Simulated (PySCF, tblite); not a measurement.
# CH₃I: changes of charge

Aim: compute the changes of charge of CH₃I (`CI`).

Computed with tblite 0.8.0 and PySCF 2.14.0 and routines of our own; the level stands in each step. Atoms count from 0.

11 further runs of the same task are left out: 8 for a known fault of the program, 3 for a faulty analytic Hessian.

**Experimental background.**

The most precise values here come from optical frequency comb Fourier transform spectroscopy of the vapour in a multipass cell at 296 K. A fit to the ν₄ band, the degenerate asymmetric C–H stretch, places its origin at 3060.07846 ± 0.00003 cm⁻¹ [1]. The hot band ν₃+ν₄−ν₃ has its origin at 3062.04686 ± 0.00005 cm⁻¹ [1]; it starts from a molecule already excited in ν₃, the C–I stretch, and so is not a fundamental. The same fits give A = 5.144014 ± 0.000002 and B = 0.25033919 ± 0.00000003 cm⁻¹ for the v₄ = 1 state, and A = 5.147074 ± 0.000009 and B = 0.24852518 ± 0.00000002 cm⁻¹ for v₃ = v₄ = 1 [1]. These are constants of vibrationally excited states; for the ground state, a reference work gives B₀ = 0.250217 cm⁻¹ [3], and the 7501.31 MHz of another [2] is the same value in other units. The symmetric stretch ν₁ is centred at 2971 cm⁻¹ in the comb spectrum [1], against a compiled 2953.2 cm⁻¹ [3]; Fermi resonance with 2ν₅, and the way it is allowed for, may explain the difference. The other compiled fundamentals are ν₂ = 1250.8, ν₃ = 533.2, ν₅ = 1438.2 and ν₆ = 882.7 cm⁻¹, with ν₄ at 3060.3 cm⁻¹ [3].

The remaining values are taken from reference works and are not offered as fine tests. The C–H bond length is listed as 1.100 ± 0.01 Å, a dated value that is probably too long, and the C–I length as 2.140 ± 0.005 Å, both from spectroscopy [4]; another reference work gives 2.132 Å for C–I [5]. The dipole moment is given as 1.62 D [7] and, in an older value, as 1.59 D [6]. An older mean polarisability is 7.29 × 10⁻²⁴ cm³ [13]. The first ionisation energy is listed as 9.538 eV [3], and photoelectron values are 9.54 eV (vertical, e orbital) and 9.55 eV (adiabatic, to the ²E₃/₂ cation) [8]; the order of the last two is not significant at this precision. The A–X absorption continuum peaks at 38600 cm⁻¹ [3]. The C–I bond strength is 239 kJ/mol [11], or about 2.5 eV, while an old thermochemical value of 2.33 eV [3] appears too low. Relative to a static calculation without spin–orbit coupling, the C–H stretching fundamentals lie roughly 4 % below the harmonic wavenumbers, and spin–orbit coupling lowers both the first ionisation energy and the C–I dissociation energy by roughly 0.3 eV, the latter being lowered by a further 0.2 eV or so by zero-point motion. The gas-phase enthalpy of formation is 14.4 kJ/mol [10] and the proton affinity 691.7 kJ/mol [9]. The ¹²⁷I quadrupole coupling constant in the gas is −1934 MHz, and −1929 MHz in the deuterated species [12].

Sources

[1] "Line Positions and Intensities of the {\nu}$_4$ Band of Methyl Iodide Using Mid-Infrared Optical Frequency Comb Fourier Transform Spectroscopy" (2020, arXiv:2007.03718)
[2] a printed reference work, on rotational energy levels of symmetric rotor molecules
[3] a printed reference work, on electronic states and constants of methyl halide molecules
[4] a printed reference work, on bond lengths and angles of small carbon compounds
[5] a printed reference work, on hydrolysis kinetics and structure of acyl halides
[6] a printed reference work, on direct reactions of metals with organic halides
[7] a printed reference work, on permittivity and dipole moments of gases
[8] a printed reference work, on ionization energies of small gas-phase molecules
[9] a printed reference work, on gas-phase proton affinities of small molecules
[10] a printed reference work, on standard thermodynamic properties of chemical substances
[11] a printed reference work, on naming, properties and preparation of alkyl halides
[12] a printed reference work, on iodine nuclear quadrupole resonance frequencies and coupling constants
[13] a printed reference work, on dielectric and polar properties of organic molecules

The values used for the comparison:

From a printed reference work, data compilation, for the gas of CH3I: ionisation energy 9.54 eV (vertical).

The runs below are set against these values where they give the same quantity.

## Step 1: The starting structure

5 atoms, charge 0, multiplicity 1; geometry from: start built from the parent or by distance geometry.

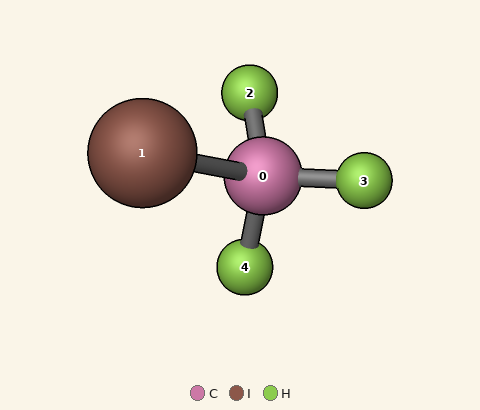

The starting geometry (carbon pink, iodine brown, hydrogen green).

## Step 2: Geometry optimisation with GFN2-xTB

The job: settings as JSON, then the geometry in Å.

```
{"job": {"kind": "relax", "xc": "GFN2-xTB", "basis": "xTB"}, "charge": 0, "multiplicity": 1}
C     -0.176000    -0.001600    -0.009600
I      1.920700     0.036400     0.010700
H     -0.496600    -0.828300    -0.677400
H     -0.622000    -0.176600     0.979600
H     -0.608800     0.975800    -0.337700
```

Started as:

```bash
> OMP_NUM_THREADS=1 python redox_run.py task.json out
```

The driver reads the jobs from task.json and runs them one after another.

Standard output:

```text
step      E/eV     max force
  0    -203.27880    1.844
  1    -203.33444    0.617
  2    -203.34657    0.296
  3    -203.35105    0.252
  4    -203.35807    0.227
  5    -203.35944    0.132
  6    -203.35998    0.068
  7    -203.36030    0.066
  8    -203.36060    0.062
  9    -203.36074    0.039
 10    -203.36079    0.016
 11    -203.36080    0.011
 12    -203.36081    0.004
```

Step by step:

```
step  energy from step 0 (eV)  largest force (eV/Å)
   0                   0.0000                1.8439
   1                  -0.0556                0.6174
   2                  -0.0678                0.2956
   3                  -0.0722                0.2523
   4                  -0.0793                0.2271
   5                  -0.0806                0.1317
   6                  -0.0812                0.0678
   7                  -0.0815                0.0657
   8                  -0.0818                0.0625
   9                  -0.0819                0.0388
  10                  -0.0820                0.0162
  11                  -0.0820                0.0112
  12                  -0.0820                0.0045
```

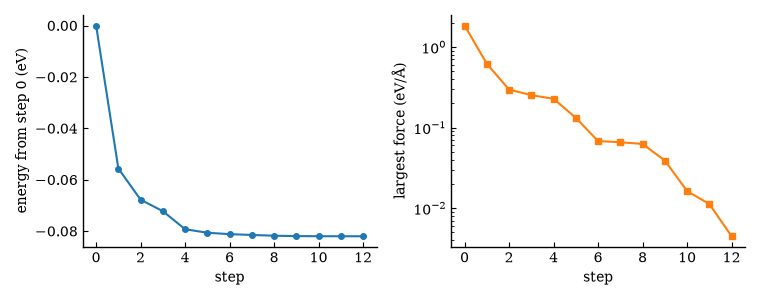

Energy and force, step by step.

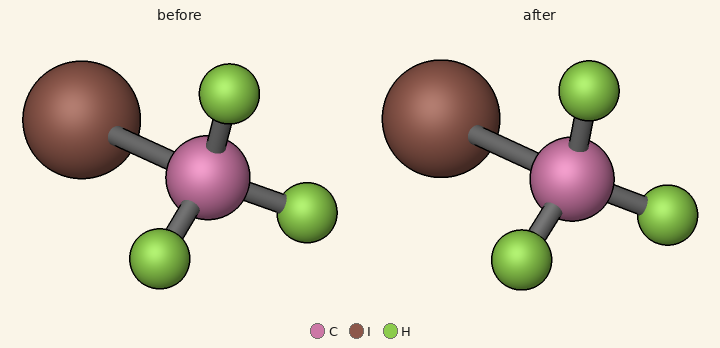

The geometry before (left) and after (right).

Close pairs (by a distance rule), those that changed most:

```
 bond  before (Å)  after (Å)  change (Å)
C0–I1       2.097      2.143      +0.046
C0–H4       1.118      1.082      -0.036
C0–H2       1.110      1.082      -0.028
C0–H3       1.099      1.083      -0.017
```

The next job starts from the end point, and lists it.

## Step 3: Infrared spectrum with GFN2-xTB

The job: settings as JSON, then the geometry in Å.

```
{"job": {"kind": "ir", "xc": "GFN2-xTB", "basis": "xTB"}, "charge": 0, "multiplicity": 1}
C     -0.222082    -0.004939    -0.011412
I      1.920007     0.052789     0.032854
H     -0.525273    -0.799817    -0.680743
H     -0.576472    -0.194864     0.993668
H     -0.578935     0.952537    -0.368737
```

Standard output:

```text
mode    cm-1     km/mol
  1     574.8     34.98
  2     935.4      5.02
  3     935.6      5.00
  4    1307.8     39.82
  5    1445.0      6.31
  6    1445.2      6.25
  7    3060.9      9.75
  8    3077.9      5.40
  9    3078.0      5.44
ZPE 94.868  H(298)-E 105.550  G(298)-E 30.050 kJ/mol  S 253.23 J/(mol K)
```

Which atoms move in the most intense modes:

```
cm⁻¹  km/mol                               atoms
 575    35.0                    C0 77 %, I1 11 %
 935     5.0           H2 48 %, H4 33 %, C0 12 %
1308    39.8  H3 29 %, H4 29 %, H2 29 %, C0 13 %
1445     6.3           H3 52 %, H4 22 %, H2 20 %
1445     6.2           H2 43 %, H4 41 %, H3 10 %
3061     9.8           H3 34 %, H4 32 %, H2 32 %
3078     5.4           H3 59 %, H2 18 %, H4 13 %
3078     5.4                    H4 48 %, H2 43 %
```

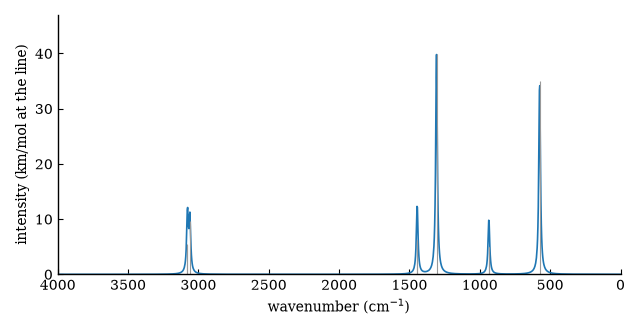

The infrared spectrum from these modes, unscaled. Lines are broadened to a width of 14 cm⁻¹ (Lorentzian).

## Step 4: Optimising the geometry at PBE0-D3(BJ)/def2-SVP

The job: settings as JSON, then the geometry in Å.

```
{"job": {"xc": "PBE0", "basis": "def2-SVP", "d3": "d3bj", "grid": 1, "kind": "geom"}, "charge": 0, "multiplicity": 1}
C     -0.222082    -0.004939    -0.011412
I      1.920007     0.052789     0.032854
H     -0.525273    -0.799817    -0.680743
H     -0.576472    -0.194864     0.993668
H     -0.578935     0.952537    -0.368737
```

Standard output:

```text
step   0  E = -337.54082868  max force = 0.008709
step   1  E = -337.54116443  max force = 0.001181
step   2  E = -337.54116715  max force = 0.000082
optimisation converged
```

Wall time 6.6 s (1 thread of Arm Neoverse N1, shared host).

Relaxation path:

```
step  energy from step 0 (eV)  largest force component (eV/Å)
   0                   0.0000                          0.4478
   1                  -0.0091                          0.0607
   2                  -0.0092                          0.0042
```

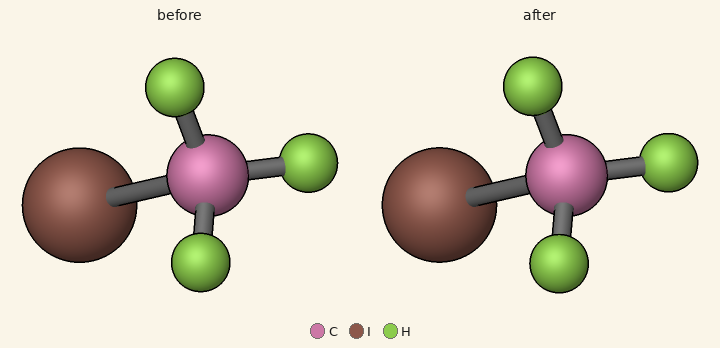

The geometry before (left) and after (right).

Close pairs (by a distance rule), those that changed most:

```
 bond  before (Å)  after (Å)  change (Å)
C0–H2       1.082      1.095      +0.013
C0–H4       1.082      1.095      +0.013
C0–H3       1.083      1.095      +0.013
C0–I1       2.143      2.141      -0.002
```

The final coordinates are the input of the step that follows.

```
                         at the end point                value
  point group (found at 0.08 Å tolerance)                  C3v
rotational constants (GHz, main isotopes)  154.0, 7.492, 7.492
                        dipole moment (D)                 1.62
```

## Step 5: Single point (CH₃I): B3LYP-D3(BJ)/ma-def2-TZVP

Geometry: PBE0-D3(BJ)/def2-SVP.

The job: settings as JSON, then the geometry in Å.

```
{"job": {"kind": "sp", "xc": "B3LYP", "basis": "ma-def2-TZVP", "d3": "d3bj", "grid": 2}, "charge": 0, "multiplicity": 1}
C     -0.222269    -0.004106    -0.010908
I      1.917780     0.046783     0.027000
H     -0.528381    -0.809265    -0.687366
H     -0.573569    -0.194530     1.008865
H     -0.576659     0.967161    -0.372369
```

Standard output:

```text
coarse grid: 20624 points
cycle   1  E = -335.7052149118  dE = -4.025e+01  |g| = 3.494e+00  |ddm| = 1.936e+01
cycle   2  E = -332.2189414971  dE =  3.486e+00  |g| = 4.177e+00  |ddm| = 1.086e+01
cycle   3  E = -337.3476429311  dE = -5.129e+00  |g| = 9.916e-01  |ddm| = 8.087e+00
cycle   4  E = -337.5818748053  dE = -2.342e-01  |g| = 8.201e-01  |ddm| = 1.761e+00
cycle   5  E = -337.7252554705  dE = -1.434e-01  |g| = 2.190e-01  |ddm| = 6.239e-01
cycle   6  E = -337.7385279461  dE = -1.327e-02  |g| = 2.684e-02  |ddm| = 2.831e-01
cycle   7  E = -337.7386333290  dE = -1.054e-04  |g| = 1.679e-02  |ddm| = 3.845e-02
cycle   8  E = -337.7386784944  dE = -4.517e-05  |g| = 1.681e-03  |ddm| = 1.091e-02
cycle   9  E = -337.7386791999  dE = -7.056e-07  |g| = 3.984e-04  |ddm| = 1.688e-03
final grid: 41368 points
cycle  10  E = -337.7386744376  dE =  1.966e-08  |g| = 5.564e-04  |ddm| = 1.175e-03
cycle  11  E = -337.7386743471  dE =  9.042e-08  |g| = 8.653e-04  |ddm| = 1.120e-03
cycle  12  E = -337.7386744957  dE = -1.485e-07  |g| = 9.259e-05  |ddm| = 6.539e-04
cycle  13  E = -337.7386744973  dE = -1.669e-09  |g| = 8.996e-06  |ddm| = 6.545e-05
converged SCF energy = -337.7386744973
```

Run time: 3.1 s. Hardware: 1 thread of Arm Neoverse N1, shared host.

## Step 6: Single point (CH3I+ (doublet)): B3LYP-D3(BJ)/ma-def2-TZVP

Geometry: PBE0-D3(BJ)/def2-SVP, that of another charge or spin state.

The job: settings as JSON, then the geometry in Å.

```
{"job": {"kind": "sp", "xc": "B3LYP", "basis": "ma-def2-TZVP", "d3": "d3bj", "grid": 2}, "charge": 1, "multiplicity": 2}
C     -0.222269    -0.004106    -0.010908
I      1.917780     0.046783     0.027000
H     -0.528381    -0.809265    -0.687366
H     -0.573569    -0.194530     1.008865
H     -0.576659     0.967161    -0.372369
```

Standard output:

```text
final grid: 41368 points
cycle   1  E = -337.3563658775  dE = -1.188e-02  |g| = 2.113e-01  |ddm| = 7.280e-01
cycle   2  E = -337.3473393547  dE =  9.027e-03  |g| = 2.590e-01  |ddm| = 6.325e-01
cycle   3  E = -337.3792531757  dE = -3.191e-02  |g| = 5.589e-02  |ddm| = 3.038e-01
cycle   4  E = -337.3806076120  dE = -1.354e-03  |g| = 9.125e-03  |ddm| = 4.260e-02
cycle   5  E = -337.3806527915  dE = -4.518e-05  |g| = 2.512e-03  |ddm| = 1.098e-02
cycle   6  E = -337.3806555788  dE = -2.787e-06  |g| = 6.971e-04  |ddm| = 2.516e-03
cycle   7  E = -337.3806560185  dE = -4.396e-07  |g| = 1.921e-04  |ddm| = 1.068e-03
cycle   8  E = -337.3806560687  dE = -5.020e-08  |g| = 5.209e-05  |ddm| = 4.371e-04
cycle   9  E = -337.3806560721  dE = -3.456e-09  |g| = 2.849e-05  |ddm| = 1.125e-04
converged SCF energy = -337.3806560721
```

It took 4.2 s on 1 thread of Arm Neoverse N1, shared host.

## Step 7: Geometry optimisation with GFN2-xTB

This step treats CH₃I+ (doublet), labelled `C[I+]` (the label fixes atoms and charge, not where charge and spin sit).

The job: settings as JSON, then the geometry in Å.

```
{"job": {"kind": "relax", "xc": "GFN2-xTB", "basis": "xTB"}, "charge": 1, "multiplicity": 2}
C     -0.206000    -0.010200    -0.016200
I      1.907100     0.055400     0.004000
H     -0.510900    -0.816900    -0.684200
H     -0.576100    -0.179900     0.988300
H     -0.579900     0.963300    -0.361000
```

Standard output:

```text
step      E/eV     max force
  0    -188.34219    0.441
  1    -188.34582    0.159
  2    -188.34717    0.110
  3    -188.34792    0.082
  4    -188.34833    0.070
  5    -188.34869    0.065
  6    -188.34894    0.056
  7    -188.34905    0.034
  8    -188.34908    0.012
  9    -188.34908    0.008
```

Relaxation path:

```
step  energy from step 0 (eV)  largest force (eV/Å)
   0                   0.0000                0.4411
   1                  -0.0036                0.1593
   2                  -0.0050                0.1097
   3                  -0.0057                0.0818
   4                  -0.0061                0.0701
   5                  -0.0065                0.0648
   6                  -0.0068                0.0558
   7                  -0.0069                0.0335
   8                  -0.0069                0.0124
   9                  -0.0069                0.0084
```

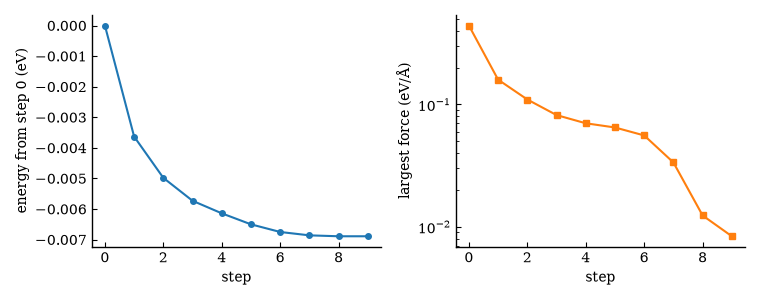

Energy and largest force along the relaxation.

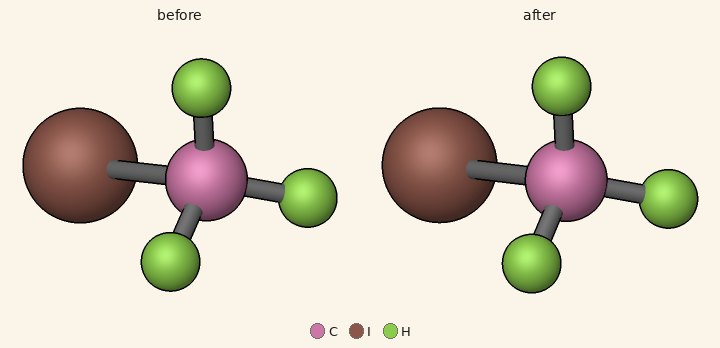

The geometry before (left) and after (right).

Distances of close pairs at the start and the end, largest changes first:

```
 bond  before (Å)  after (Å)  change (Å)
C0–H3       1.084      1.097      +0.013
C0–I1       2.114      2.124      +0.010
C0–H2       1.091      1.097      +0.006
C0–H4       1.098      1.097      -0.001
```

The final coordinates are the input of the step that follows.

## Step 8: Harmonic vibrations with GFN2-xTB

The job: settings as JSON, then the geometry in Å.

```
{"job": {"kind": "ir", "xc": "GFN2-xTB", "basis": "xTB"}, "charge": 1, "multiplicity": 2}
C     -0.207749    -0.003449    -0.015821
I      1.915003     0.057645     0.011055
H     -0.523972    -0.810750    -0.687751
H     -0.567987    -0.193408     1.002913
H     -0.581149     0.961710    -0.379545
```

Standard output:

```text
mode    cm-1     km/mol
  1     570.2     15.21
  2     807.3     35.19
  3     808.7     34.78
  4    1164.1     75.89
  5    1165.3     75.07
  6    1230.3     30.17
  7    2896.4     85.20
  8    2897.4     84.74
  9    2903.2     91.41
ZPE 86.388  H(298)-E 97.309  G(298)-E 19.794 kJ/mol  S 259.99 J/(mol K)
```

Which atoms move in the most intense modes:

```
cm⁻¹  km/mol                               atoms
 807    35.2  H2 45 %, H4 27 %, C0 14 %, H3 13 %
 809    34.8  H3 44 %, H4 30 %, C0 14 %, H2 12 %
1164    75.9           H2 44 %, H4 35 %, H3 16 %
1165    75.1           H3 47 %, H4 29 %, H2 20 %
1230    30.2  H3 29 %, H4 29 %, H2 29 %, C0 12 %
2896    85.2                    H3 69 %, H2 19 %
2897    84.7                    H4 54 %, H2 34 %
2903    91.4           H2 40 %, H4 37 %, H3 21 %
```

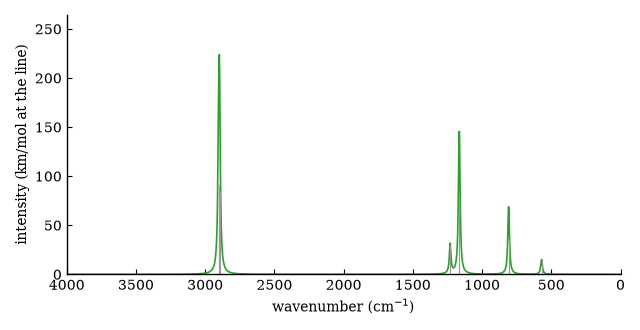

The infrared spectrum from these modes, unscaled. Lines are broadened to a width of 14 cm⁻¹ (Lorentzian).

## Step 9: Relaxing the molecule at PBE0-D3(BJ)/def2-SVP

This step treats CH3I+ (doublet), labelled `C[I+]` (the label fixes atoms and charge, not where charge and spin sit).

The job: settings as JSON, then the geometry in Å.

```
{"job": {"xc": "PBE0", "basis": "def2-SVP", "d3": "d3bj", "grid": 1, "kind": "geom"}, "charge": 1, "multiplicity": 2}
C     -0.207749    -0.003449    -0.015821
I      1.915003     0.057645     0.011055
H     -0.523972    -0.810750    -0.687751
H     -0.567987    -0.193408     1.002913
H     -0.581149     0.961710    -0.379545
```

Standard output:

```text
step   0  E = -337.18285303  max force = 0.010367
step   1  E = -337.17879833  max force = 0.023334
step   2  E = -337.18254403  max force = 0.010461
step   3  E = -337.18365719  max force = 0.002938
step   4  E = -337.18368995  max force = 0.000939
step   5  E = -337.18369342  max force = 0.000419
optimisation converged
```

Run time: 22 s. Hardware: 1 thread of Arm Neoverse N1, shared host.

Relaxation path: (the energy doesn't fall at every step)

```
step  energy from step 0 (eV)  largest force component (eV/Å)
   0                   0.0000                          0.5331
   1                   0.1103                          1.1999
   2                   0.0084                          0.5379
   3                  -0.0219                          0.1511
   4                  -0.0228                          0.0483
   5                  -0.0229                          0.0215
```

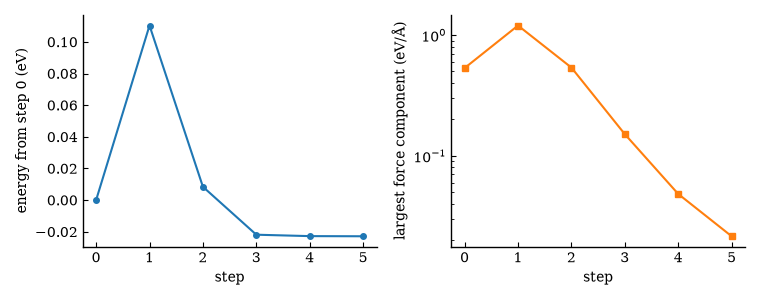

Energy and largest force along the relaxation.

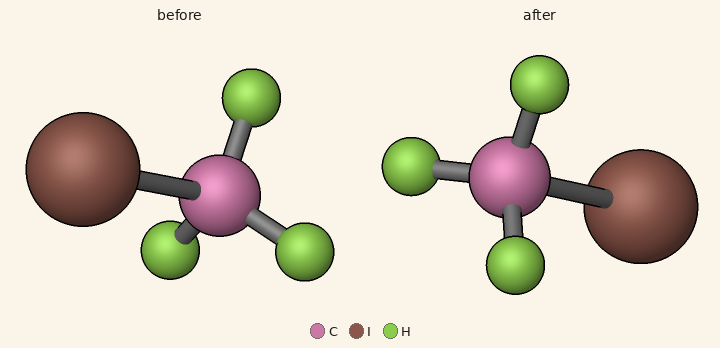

Before and after, at one scale.

Close pairs (by a distance rule), those that changed most:

```
 bond  before (Å)  after (Å)  change (Å)
C0–H3       1.097      1.104      +0.007
C0–I1       2.124      2.130      +0.006
C0–H2       1.097      1.099      +0.002
C0–H4       1.097      1.096      -0.001
```

The end geometry stands in the next job.

```
                         at the end point                value
  point group (found at 0.08 Å tolerance)                  C3v
rotational constants (GHz, main isotopes)  150.0, 7.611, 7.602
                                     ⟨S²⟩                0.753
```

## Step 10: Single point (CH₃I): B3LYP-D3(BJ)/ma-def2-TZVP

Geometry: PBE0-D3(BJ)/def2-SVP, that of another charge or spin state.

The job: settings as JSON, then the geometry in Å.

```
{"job": {"kind": "sp", "xc": "B3LYP", "basis": "ma-def2-TZVP", "d3": "d3bj", "grid": 2}, "charge": 0, "multiplicity": 1}
C      0.246125     0.033790    -0.010508
I     -1.878608    -0.094524    -0.079267
H      0.506173     0.413733     0.987698
H      0.586435    -1.010554    -0.125173
H      0.571177     0.671284    -0.840874
```

Standard output:

```text
coarse grid: 20624 points
cycle   1  E = -335.6971715503  dE = -4.024e+01  |g| = 3.500e+00  |ddm| = 1.937e+01
cycle   2  E = -332.2082170298  dE =  3.489e+00  |g| = 4.194e+00  |ddm| = 1.093e+01
cycle   3  E = -337.3471125042  dE = -5.139e+00  |g| = 9.937e-01  |ddm| = 8.175e+00
cycle   4  E = -337.5783020744  dE = -2.312e-01  |g| = 8.279e-01  |ddm| = 1.765e+00
cycle   5  E = -337.7244528533  dE = -1.462e-01  |g| = 2.167e-01  |ddm| = 6.248e-01
cycle   6  E = -337.7375474895  dE = -1.309e-02  |g| = 2.751e-02  |ddm| = 2.840e-01
cycle   7  E = -337.7376576473  dE = -1.102e-04  |g| = 1.683e-02  |ddm| = 3.844e-02
cycle   8  E = -337.7377034923  dE = -4.585e-05  |g| = 1.681e-03  |ddm| = 1.106e-02
cycle   9  E = -337.7377042119  dE = -7.195e-07  |g| = 3.753e-04  |ddm| = 1.673e-03
final grid: 41368 points
cycle  10  E = -337.7377021230  dE =  2.331e-08  |g| = 5.525e-04  |ddm| = 1.162e-03
cycle  11  E = -337.7377020195  dE =  1.034e-07  |g| = 8.928e-04  |ddm| = 1.143e-03
cycle  12  E = -337.7377021840  dE = -1.644e-07  |g| = 7.989e-05  |ddm| = 6.671e-04
cycle  13  E = -337.7377021852  dE = -1.180e-09  |g| = 8.869e-06  |ddm| = 6.056e-05
converged SCF energy = -337.7377021852
```

It took 3 s on 1 thread of Arm Neoverse N1, shared host.

## Step 11: Single point (CH3I+ (doublet), C[I+]): B3LYP-D3(BJ)/ma-def2-TZVP

Geometry: PBE0-D3(BJ)/def2-SVP.

The job: settings as JSON, then the geometry in Å.

```
{"job": {"kind": "sp", "xc": "B3LYP", "basis": "ma-def2-TZVP", "d3": "d3bj", "grid": 2}, "charge": 1, "multiplicity": 2}
C      0.246125     0.033790    -0.010508
I     -1.878608    -0.094524    -0.079267
H      0.506173     0.413733     0.987698
H      0.586435    -1.010554    -0.125173
H      0.571177     0.671284    -0.840874
```

Standard output:

```text
final grid: 41368 points
cycle   1  E = -337.3571735002  dE = -1.188e-02  |g| = 2.108e-01  |ddm| = 7.266e-01
cycle   2  E = -337.3480175651  dE =  9.156e-03  |g| = 2.589e-01  |ddm| = 6.313e-01
cycle   3  E = -337.3798185640  dE = -3.180e-02  |g| = 5.570e-02  |ddm| = 3.033e-01
cycle   4  E = -337.3811664920  dE = -1.348e-03  |g| = 9.130e-03  |ddm| = 4.263e-02
cycle   5  E = -337.3812112836  dE = -4.479e-05  |g| = 2.507e-03  |ddm| = 1.091e-02
cycle   6  E = -337.3812140433  dE = -2.760e-06  |g| = 6.900e-04  |ddm| = 2.517e-03
cycle   7  E = -337.3812144768  dE = -4.335e-07  |g| = 1.919e-04  |ddm| = 1.066e-03
cycle   8  E = -337.3812145266  dE = -4.979e-08  |g| = 5.270e-05  |ddm| = 4.443e-04
cycle   9  E = -337.3812145306  dE = -3.988e-09  |g| = 3.047e-05  |ddm| = 1.374e-04
converged SCF energy = -337.3812145306
```

Wall time 4.2 s (1 thread of Arm Neoverse N1, shared host).

(Part 1 of 4 ends here.)
